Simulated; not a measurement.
# TiO2: one cell, many SCF starts

Wanted: the lowest electronic state of TiO2 in this cell. One SCF may end in a higher state, so several starts are tried. We look at TiO₂: its experimental structure (space group I4_1/amd), with 6 atoms per cell. Source: COD entry 9008213, which need not be the ambient phase.

Computed with an electronic-structure code (DFT PBE+U, PAW, plane waves, scalar-relativistic; U − J = 5.9 eV on Ti d, unless a step's input says otherwise).

**Experimental background.**

**Q: What are the cell and the bond lengths?**

A: Anatase is tetragonal, space group I4₁/amd, with compiled cell edges a = 3.7842 Å and c = 9.5146 Å [6]. A compiled EXAFS result, taken at the Ti K edge, puts the six nearest oxygens at an average of 1.97 Å from titanium [7]; the shell in fact consists of four shorter and two slightly longer bonds. The handbook density of 3.84 g/cm³ [8] is a little over 1% below what this cell implies for stoichiometric TiO₂. The density therefore suits a rough check only.

**Q: Where does direct optical absorption set in?**

A: Ellipsometry at 20 K on an undoped single crystal shows a sharp peak at 3.79 eV for light polarized perpendicular to c, with an Urbach tail below it, and a broader feature at 4.61 eV [5]. For light polarized along c the peak is at 4.13 eV [5]. The 3.79 and 4.13 eV peaks stay in place in a crystal n-doped to 2 × 10¹⁹ cm⁻³ [5]. The source reports strongly bound excitons in anatase [5], so the 3.79 eV peak is not the direct quasiparticle gap, which lies higher by roughly 0.2 eV. The smallest gap is indirect and lies below the peak.

**Q: Where are the Raman lines?**

A: In a commercial powder with crystallites of about 200 nm, excited at 514.5 nm, the Eg modes are at 143.0 (at 298 K), 197.8 and 638.4 cm⁻¹, and the lower B1g mode is at 394.8 cm⁻¹, all at room temperature and within ±0.6 cm⁻¹ [2]. A single position, 516.1 cm⁻¹, is given for both A1g and the upper B1g mode [2], so it cannot test the splitting between them.

**Q: How do the infrared modes respond to strain?**

A: Single-crystal values quoted from earlier work put the two transverse Eu modes at 262.0 and 435 cm⁻¹, and the A2u mode at 367 cm⁻¹ [9]. Epitaxial films on (110) NdGaO₃, stretched in the plane and compressed along c, have lower Eu frequencies at room temperature. In a 20 nm film strained by 1.67% along a and 1.44% along b, the lower mode is at 242.7 or 244.6 cm⁻¹, depending on polarization, and the upper one at 425.8 or 424.9 cm⁻¹ [9]. In films of 80 and 100 nm, with strains of 0.8% or less, the lower mode lies between 252.8 and 257.3 cm⁻¹ [9]. The source regards the shifts in these two films as equal within error, and argues from the small Eu shifts that a dramatic softening of the A2u mode is unlikely [9].

**Q: What is its thermochemistry at room temperature?**

A: Compiled values give an enthalpy of formation from the elements of −224.6 kcal/mol at 298.15 K [1], a standard entropy of 49.9 J/(mol K) at 298 K [3] and a heat capacity Cp of 55.3 J/(mol K) at 298.15 K [4]. The enthalpy is too coarse a test for the energy difference between anatase and rutile, which is only a few kJ/mol.

Sources

[1] a printed reference work, on thermochemical properties of inorganic elements and compounds
[2] "Contactless Temperature Sensing at the Microscale Based on Titanium Dioxide Raman Thermometry" (2021, doi:10.3390/bios11040102)
[3] a printed reference work, on thermochemistry of titanium hydride, halides, oxides, carbide, nitride
[4] a printed reference work, on heat capacities of inorganic compounds
[5] "Strongly bound excitons in anatase TiO2 single crystals and nanoparticles" (2016, arXiv:1601.01244)
[6] a printed reference work, on octahedral connectivity and titanium dioxide polymorph structures
[7] a printed reference work, on structure of silica sonogels and aerogels
[8] a printed reference work, on physical properties and thermochemistry of common oxides
[9] "No clear evidence of ferroelectric order in tensile-strained anatase-TiO2 thin films grown on (110) NdGaO3 substrates" (2016, arXiv:1602.02571)

The runs below aren't set against these values.

### 1 The starting structure

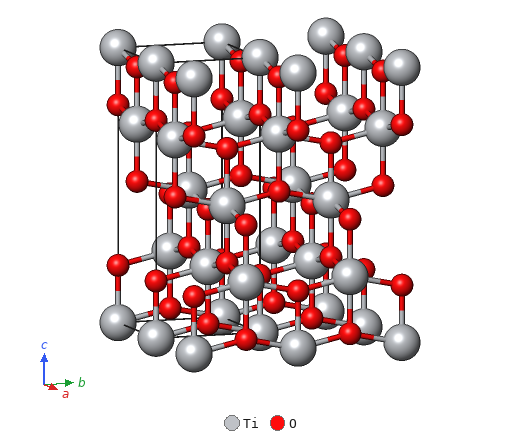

The starting structure, seen slightly off an axis (titanium light grey, oxygen red). 2×2×1 cells are drawn. Atoms on the faces are drawn again on the opposite ones. The cell drawn here is the conventional one.

Coordinates:

```cif
data_structure
_symmetry_space_group_name_H-M 'P 1'
_symmetry_Int_Tables_number 1
_cell_length_a 5.4582
_cell_length_b 5.4582
_cell_length_c 5.4582
_cell_angle_alpha 139.435
_cell_angle_beta 139.435
_cell_angle_gamma 58.713
_cell_volume 68.13
loop_
_atom_site_label
_atom_site_type_symbol
_atom_site_fract_x
_atom_site_fract_y
_atom_site_fract_z
_atom_site_occupancy
Ti1 Ti 0.00000 0.00000 0.00000 1
Ti2 Ti 0.75000 0.25000 0.50000 1
O1 O 0.20810 0.20810 0.00000 1
O2 O 0.95810 0.45810 0.50000 1
O3 O 0.54190 0.04190 0.50000 1
O4 O 0.79190 0.79190 0.00000 1
```

Labels such as O6 number the atoms in the order of the input file.

The first starts: parallel moments, plain SCF; opposed moments +-, plain SCF; no spin polarisation; spin on, no moments given (the program may seed its own), plain SCF. What is tried next depends on their ends.

A plain SCF has the search for lower states switched off and ends at the first converged state. Ends within 0.2 meV/atom and 0.1 μB count as one state.

Moments by site are taken inside atomic spheres; the rest lies between them.

### 2 Parallel moments, plain SCF

The input, input.yaml:

```yaml
crystal:
  lattice:
    - [-1.8921, 1.8921, 4.7573]
    - [1.8921, -1.8921, 4.7573]
    - [1.8921, 1.8921, -4.7573]
  atoms:
    - { symbol: Ti, position: [0.0, 0.0, 0.0], spin: 1.0 }
    - { symbol: Ti, position: [0.75, 0.25, 0.5], spin: 1.0 }
    - { symbol: O, position: [0.2081, 0.2081, 0.0] }
    - { symbol: O, position: [0.9581, 0.4581, 0.5] }
    - { symbol: O, position: [0.5419, 0.0419, 0.5] }
    - { symbol: O, position: [0.7919, 0.7919, 0.0] }
magnetization:
  spin_polarized: true
hamiltonian:
  xc: pbe
  pseudopotentials: { kind: paw }
  hubbard: { sites: [{ species: Ti, l: d, u_eff: 5.9 }] }
basis:
  ecutwfc: 420
kpoints:
  mp_grid: { grid: [5, 5, 7] }
scf:
  occupations: { method: fermi_dirac, width: 0.05 }
  lower_state_search: "off"
output:
  forces: true
  stress: true
```

Log (excerpt; [...] marks lines left out):

```text
Warning: crystal.symmetry: narrowed to the stabiliser of the k-point mesh — unitary ops 16 → 4; excluded 12 operations that carry a point of the 5×5×7 mesh (shift [0, 0, 0]) off the mesh (the run samples exactly the mesh kpoints.mp_grid names, as under crystal.symmetry.detect: false, and [...]
basis.fft_grid_basis auto: the FFT boxes are laid along the combinations [[1, 0, 1], [0, 1, 1], [0, 0, 1]] of the cell's own vectors, 3.784, 3.784 and 5.458 Å long. The dense box has 27×27×40 points. Along the cell's own vectors, as sized, it would have 40×40×40, 2.19 times as many. [...]
Ti: projections on atomic orbitals take those of the free atom [Ne] 3s2 3p6 3d2 4s2, of charge +0.00 (hamiltonian.pseudopotentials.projection_atoms); the dataset's partial waves leave at most 4.1e-7 of an orbital's norm unspanned inside its sphere
O: projections on atomic orbitals take those of the free atom [He] 2s2 2p4, of charge +0.00 (hamiltonian.pseudopotentials.projection_atoms); the dataset's partial waves leave at most 1.9e-8 of an orbital's norm unspanned inside its sphere
[...]
Pseudopotentials: kind: paw
Pseudopotential: Ti, paw, valence charge 12, recommended cutoff 420 eV (normal), Ti.paw
Pseudopotential: O, paw, valence charge 6, recommended cutoff 420 eV (normal), O.paw
Functional definition: PBE
[...]
Crystal: 6 atoms, lattice volume = 68.125 Å³
Basis set: ecut = 420 eV, 1315 PW (Γ), FFT grids on a1+a3, a2+a3, a3, exchange–correlation on 54×54×80 points (8 copies of the dense FFT grid, shifted against one another)
Bands: 31, of which v1, the nominal top of the filled ones, is band 24 counted from 1 (23 counted from 0)
Symmetry: 4 space group operations
k-points: 54 of 175
[...]
spin-set hold released at iteration 7 (site moments contracting): the magnetisation degrees of freedom join the quasi-Newton model from the next iteration; the mixer history was flushed
[...]
SCF iter  16: F=-7267.749003 eV  HF=-7267.749003 eV  |F-HF|=1.27e-11  |Δ(HF+E_count)|=  4.72e-10  Δρ=1.74e-7 (↑1.74e-7 ↓1.69e-7)  dr2=2.14e-11  dr2_m=1.09e-11  M=0.000 μB ∫|m|=0.000 μB  ethr=1.00e-12  ⟨swp⟩=1.0  Hψ=9425  notcnv=0
WARN: the starting moments were not kept: the SCF closed with an absolute magnetisation of 4.3e-6 μB, where they sum to 2 μB in size (2 sites). That is at most 0.1 of that sum. Measured as dr2_m measures the in/out step, that magnetisation stands 3.1e-12 eV from none, at or under the [...]
SCF converged after 16 iterations
Magnetization: 0.0000 μB (24.0000 up, 24.0000 down)
Absolute magnetization: 0.0000 μB (∫|ρ↑−ρ↓|, with the PAW one-centre terms)
Spin contamination: 0.0000 ħ² per cell (⟨S²⟩ above its minimum at these occupations)
Per-site moments (μB) at R_I (Å): [(3.6853811861543793e-7, 0.797627560596841), (3.6853811862992807e-7, 0.797627560596841), (-1.2007574845790827e-8, 0.797627560596841), (-1.2007574752325139e-8, 0.7976275605968411), (-1.2007574851444774e-8, 0.797627560596841), (-1.2007574878619774e-8, [...]
Free energy (F): -7267.749003 eV
[...]
E sigma→0 (E₀):  -7267.749003 eV
Fermi energy:    9.318037 eV
[...]
--- Forces (eV/Å), atoms counted from 1 ---
  atom   1  Ti     0.00001555    -0.00001555    -0.00000000
  atom   2  Ti    -0.00001555     0.00001555     0.00000000
  atom   3  O     -0.00000420    -0.00001066     0.04932486
  atom   4  O     -0.00001066    -0.00000420     0.04932486
  atom   5  O      0.00000420     0.00001066    -0.04932486
  atom   6  O      0.00001066     0.00000420    -0.04932486
[...]
--- Stress (GPa, compression-positive) ---
       10.326484      -0.000574       0.000405
       -0.000574      10.326484       0.000405
        0.000405       0.000405      10.558539
  P = ⅓ Tr σ = 10.4038 GPa (104.038 kbar)
Occupation matrices written to <dir>
```

It took 25 s on 2 threads of an Arm CPU, shared host; peak memory 0.59 GiB.

End: non-magnetic, a gap of 2.94 eV on the k-mesh.

### 3 Opposed moments +-, plain SCF

Changes to input.yaml since step 2:

```diff
@@ -7,3 +7,3 @@
     - { symbol: Ti, position: [0.0, 0.0, 0.0], spin: 1.0 }
-    - { symbol: Ti, position: [0.75, 0.25, 0.5], spin: 1.0 }
+    - { symbol: Ti, position: [0.75, 0.25, 0.5], spin: -1.0 }
     - { symbol: O, position: [0.2081, 0.2081, 0.0] }
```

Log (excerpt; [...] marks lines left out):

```text
Warning: crystal.symmetry: narrowed to the stabiliser of the k-point mesh — unitary ops 8 → 2, anti-unitary 8 → 2; excluded 12 operations that carry a point of the 5×5×7 mesh (shift [0, 0, 0]) off the mesh (the run samples exactly the mesh kpoints.mp_grid names, as under [...]
[... 15 lines as in an earlier run ...]
Symmetry: 2 space group operations
k-points: 54 of 175 (time reversal used)
[... 6 lines as in an earlier run ...]
Starting moments: Σ|m| = 2 μB on 2 of 6 sites
[... 2 lines as in an earlier run ...]
SCF iter   1: F=—  HF=-7268.287434 eV  |F-HF|=—  |Δ(HF+E_count)|=         —  Δρ=6.54e-2 (↑6.54e-2 ↓6.54e-2)  dr2=7.89e0  dr2_m=9.60e-1  M=0.000 μB ∫|m|=0.595 μB  β_m=0.30  ethr=3.10e-3  ⟨swp⟩=5.8  Hψ=13553  notcnv=0
[...]
spin-set hold released at iteration 7 (site moments contracting): the magnetisation degrees of freedom join the quasi-Newton model from the next iteration; the mixer history was flushed
[...]
SCF iter  18: F=-7267.749003 eV  HF=-7267.749003 eV  |F-HF|=3.64e-12  |Δ(HF+E_count)|=  9.28e-10  Δρ=1.35e-7 (↑1.34e-7 ↓1.35e-7)  dr2=9.28e-12  dr2_m=6.62e-12  M=0.000 μB ∫|m|=0.000 μB  ethr=1.00e-12  ⟨swp⟩=1.0  Hψ=9648  notcnv=0
WARN: the starting moments were not kept: the SCF closed with an absolute magnetisation of 3.5e-6 μB, where they sum to 2 μB in size (2 sites). That is at most 0.1 of that sum. Measured as dr2_m measures the in/out step, that magnetisation stands 2.2e-12 eV from none, at or under the [...]
SCF converged after 18 iterations
Magnetization: 0.0000 μB (24.0000 up, 24.0000 down)
Absolute magnetization: 0.0000 μB (∫|ρ↑−ρ↓|, with the PAW one-centre terms)
Spin contamination: 0.0000 ħ² per cell (⟨S²⟩ above its minimum at these occupations)
Per-site moments (μB) at R_I (Å): [(-3.8391688573009453e-7, 0.797627560596841), (-1.0630829959498461e-8, 0.797627560596841), (5.2424476143042e-7, 0.797627560596841), (-2.1024584068982495e-7, 0.7976275605968411), (-2.102458408936444e-7, 0.797627560596841), (5.242447613894256e-7, 0.7976275605968411)]
Free energy (F): -7267.749003 eV
[...]
E sigma→0 (E₀):  -7267.749003 eV
Fermi energy:    9.318035 eV
[... 30 lines left out: energy terms, forces, stress ...]
Occupation matrices written to <dir>
```

Wall time 43 s (2 threads of an Arm CPU, shared host); peak memory 0.55 GiB.

Nothing new: the 18 iterations lead to the state found in step 2 (non-magnetic).

### 4 No spin polarisation

Changes to input.yaml since step 3:

```diff
@@ -6,4 +6,4 @@
   atoms:
-    - { symbol: Ti, position: [0.0, 0.0, 0.0], spin: 1.0 }
-    - { symbol: Ti, position: [0.75, 0.25, 0.5], spin: -1.0 }
+    - { symbol: Ti, position: [0.0, 0.0, 0.0] }
+    - { symbol: Ti, position: [0.75, 0.25, 0.5] }
     - { symbol: O, position: [0.2081, 0.2081, 0.0] }
@@ -12,4 +12,2 @@
     - { symbol: O, position: [0.7919, 0.7919, 0.0] }
-magnetization:
-  spin_polarized: true
 hamiltonian:
```

Log (excerpt; [...] marks lines left out):

```text
[... 15 lines as in an earlier run ...]
Bands: 30, of which v1, the nominal top of the filled ones, is band 24 counted from 1 (23 counted from 0)
[... 7 lines as in an earlier run ...]
[...]
[... 2 lines as in an earlier run ...]
SCF iter   1: F=—  HF=-7269.049629 eV  |F-HF|=—  |Δ(HF+E_count)|=         —  Δρ=1.07e-1  dr2=8.29e0  ethr=3.10e-3  ⟨swp⟩=4.9  Hψ=6482  notcnv=0
[...]
SCF iter   9: F=-7267.749003 eV  HF=-7267.749003 eV  |F-HF|=2.31e-8  |Δ(HF+E_count)|=   4.15e-7  Δρ=5.53e-6  dr2=2.95e-8  ethr=2.08e-10  ⟨swp⟩=3.5  Hψ=6999  notcnv=0
[...]
SCF converged after 9 iterations
Free energy (F): -7267.749003 eV
[...]
E sigma→0 (E₀):  -7267.749003 eV
Fermi energy:    9.318079 eV
[... 30 lines left out: energy terms, forces, stress ...]
Occupation matrices written to <dir>
```

It took 8.4 s on 2 threads of an Arm CPU, shared host; peak memory 0.52 GiB.

This is the state of step 2 again (non-magnetic), after 9 iterations.

### 5 Spin on, no moments given (the program may seed its own), plain SCF

Changes to input.yaml since step 4:

```diff
@@ -26 +26,3 @@
   stress: true
+magnetization:
+  spin_polarized: true
```

Log (excerpt; [...] marks lines left out):

```text
Warning: crystal.symmetry: narrowed to the stabiliser of the k-point mesh — unitary ops 16 → 4, anti-unitary 16 → 4; excluded 24 operations that carry a point of the 5×5×7 mesh (shift [0, 0, 0]) off the mesh (the run samples exactly the mesh kpoints.mp_grid names, as under [...]
[... 3 lines as in an earlier run ...]
band count auto-derived: 32 (N_el = 48.0; filled up to band 24; 30 by the electrons, moments and atoms)
[... 11 lines as in an earlier run ...]
Bands: 32, of which v1, the nominal top of the filled ones, is band 24 counted from 1 (23 counted from 0)
[... 10 lines as in an earlier run ...]
SCF iter   1: F=—  HF=-7269.049349 eV  |F-HF|=—  |Δ(HF+E_count)|=         —  Δρ=5.36e-2 (↑5.36e-2 ↓5.36e-2)  dr2=8.29e0  dr2_m=0.00e0  M=0.000 μB ∫|m|=0.000 μB  β_m=0.30  ethr=3.10e-3  ⟨swp⟩=6.0  Hψ=7013  notcnv=0
[...]
SCF iter  13: F=-7267.749003 eV  HF=-7267.749003 eV  |F-HF|=7.28e-11  |Δ(HF+E_count)|=   2.21e-9  Δρ=2.01e-7 (↑2.01e-7 ↓2.01e-7)  dr2=6.05e-11  dr2_m=0.00e0  M=0.000 μB ∫|m|=0.000 μB  ethr=7.05e-12  ⟨swp⟩=1.0  Hψ=4437  notcnv=0
[...]
SCF converged after 13 iterations
an eigenvalue changed by more than its tolerance at an iteration that met the thresholds in force, so the SCF went on 1 time: the last check found none over its tolerance
Magnetization: 0.0000 μB (24.0000 up, 24.0000 down)
Absolute magnetization: 0.0000 μB (∫|ρ↑−ρ↓|)
Spin contamination: 0.0000 ħ² per cell (⟨S²⟩ above its minimum at these occupations)
Per-site moments (μB) at R_I (Å): [(0.0, 0.797627560596841), (0.0, 0.797627560596841), (0.0, 0.797627560596841), (0.0, 0.7976275605968411), (0.0, 0.797627560596841), (0.0, 0.7976275605968411)]
Free energy (F): -7267.749003 eV
[...]
E sigma→0 (E₀):  -7267.749003 eV
Fermi energy:    9.318040 eV
[... 30 lines left out: energy terms, forces, stress ...]
Occupation matrices written to <dir>
```

Wall time 14 s (2 threads of an Arm CPU, shared host); peak memory 0.6 GiB.

The run ends in the same state as step 2 (non-magnetic); it took 13 iterations.

### 6 Parallel moments scaled by 1.5, plain SCF

Changes to input.yaml since step 5:

```diff
@@ -6,4 +6,4 @@
   atoms:
-    - { symbol: Ti, position: [0.0, 0.0, 0.0] }
-    - { symbol: Ti, position: [0.75, 0.25, 0.5] }
+    - { symbol: Ti, position: [0.0, 0.0, 0.0], spin: 1.5 }
+    - { symbol: Ti, position: [0.75, 0.25, 0.5], spin: 1.5 }
     - { symbol: O, position: [0.2081, 0.2081, 0.0] }
@@ -12,2 +12,4 @@
     - { symbol: O, position: [0.7919, 0.7919, 0.0] }
+magnetization:
+  spin_polarized: true
 hamiltonian:
@@ -26,3 +28 @@
   stress: true
-magnetization:
-  spin_polarized: true
```

Log (excerpt; [...] marks lines left out):

```text
[... 24 lines as in an earlier run ...]
Starting moments: Σ|m| = 3 μB on 2 of 6 sites
[... 2 lines as in an earlier run ...]
SCF iter   1: F=—  HF=-7267.258188 eV  |F-HF|=—  |Δ(HF+E_count)|=         —  Δρ=8.58e-2 (↑8.58e-2 ↓7.51e-2)  dr2=7.56e0  dr2_m=2.41e0  M=0.000 μB ∫|m|=1.168 μB  β_m=0.30  ethr=3.10e-3  ⟨swp⟩=6.0  Hψ=14185  notcnv=0
[...]
spin-set hold released at iteration 7 (site moments contracting): the magnetisation degrees of freedom join the quasi-Newton model from the next iteration; the mixer history was flushed
[...]
SCF iter  16: F=-7267.749003 eV  HF=-7267.749003 eV  |F-HF|=7.28e-12  |Δ(HF+E_count)|=  2.06e-10  Δρ=1.14e-7 (↑9.62e-8 ↓1.14e-7)  dr2=1.57e-11  dr2_m=2.18e-12  M=0.000 μB ∫|m|=0.000 μB  ethr=1.00e-12  ⟨swp⟩=1.0  Hψ=9519  notcnv=0
WARN: the starting moments were not kept: the SCF closed with an absolute magnetisation of 2.3e-6 μB, where they sum to 3 μB in size (2 sites). That is at most 0.1 of that sum. Measured as dr2_m measures the in/out step, that magnetisation stands 8.8e-13 eV from none, at or under the [...]
SCF converged after 16 iterations
Magnetization: 0.0000 μB (24.0000 up, 24.0000 down)
Absolute magnetization: 0.0000 μB (∫|ρ↑−ρ↓|, with the PAW one-centre terms)
Spin contamination: 0.0000 ħ² per cell (⟨S²⟩ above its minimum at these occupations)
Per-site moments (μB) at R_I (Å): [(2.533324240984061e-7, 0.797627560596841), (2.533324240643104e-7, 0.797627560596841), (-1.494415324411984e-7, 0.797627560596841), (-1.494415323178353e-7, 0.7976275605968411), (-1.494415322601719e-7, 0.797627560596841), (-1.4944153219408002e-7, 0.7976275605968411)]
Free energy (F): -7267.749003 eV
[...]
E sigma→0 (E₀):  -7267.749003 eV
Fermi energy:    9.318036 eV
[... 30 lines left out: energy terms, forces, stress ...]
Occupation matrices written to <dir>
```

It took 25 s on 2 threads of an Arm CPU, shared host; peak memory 0.6 GiB.

Nothing new: the 16 iterations lead to the state found in step 2 (non-magnetic).

### 7 The runs side by side

```tsv
step	iterations	state	moments of Ti1 Ti2 (μB)	total (μB)	gap (eV)	pressure (GPa)	above lowest (meV/atom)
2	16	1	0.00 0.00	0.00	2.94	10.4	0.0
3	18	1	0.00 0.00	0.00	2.94	10.4	0.0
4	9	1	0.00 0.00	0.00	2.94	10.4	0.0
5	13	1	0.00 0.00	0.00	2.94	10.4	0.0
6	16	1	0.00 0.00	0.00	2.94	10.4	0.0
```

States are numbered from the lowest. Starts by step: 2 parallel moments, plain SCF; 3 opposed moments +-, plain SCF; 4 no spin polarisation; 5 spin on, no moments given (the program may seed its own), plain SCF; 6 parallel moments scaled by 1.5, plain SCF.

The 5 runs of this session took 1.9 min in all, from 8.4 s to 43 s each.

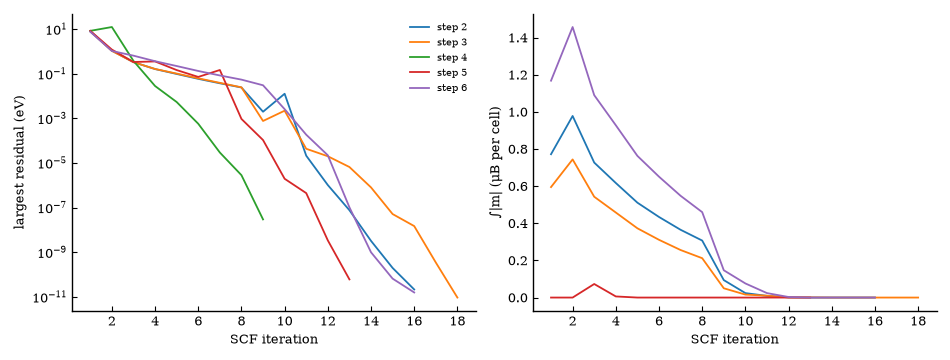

Residual and absolute moment along the iterations.

### 8 Results

| quantity | value |
| --- | --- |
| distinct states | 1 from 5 converged runs |
| lowest state | non-magnetic |
| total moment | 0.00 μB per cell |
| gap on the k-mesh | 2.94 eV |
| pressure | 10.4 GPa |
| largest force | 0.049 eV/Å |

Distinct end states: 1, from 5 converged runs. Spin polarisation gains nothing here: every starting moment dies out. The search isn't exhaustive: larger magnetic cells and non-collinear orders weren't tried. The mesh has less symmetry than the lattice, which lowers the symmetry of the run.
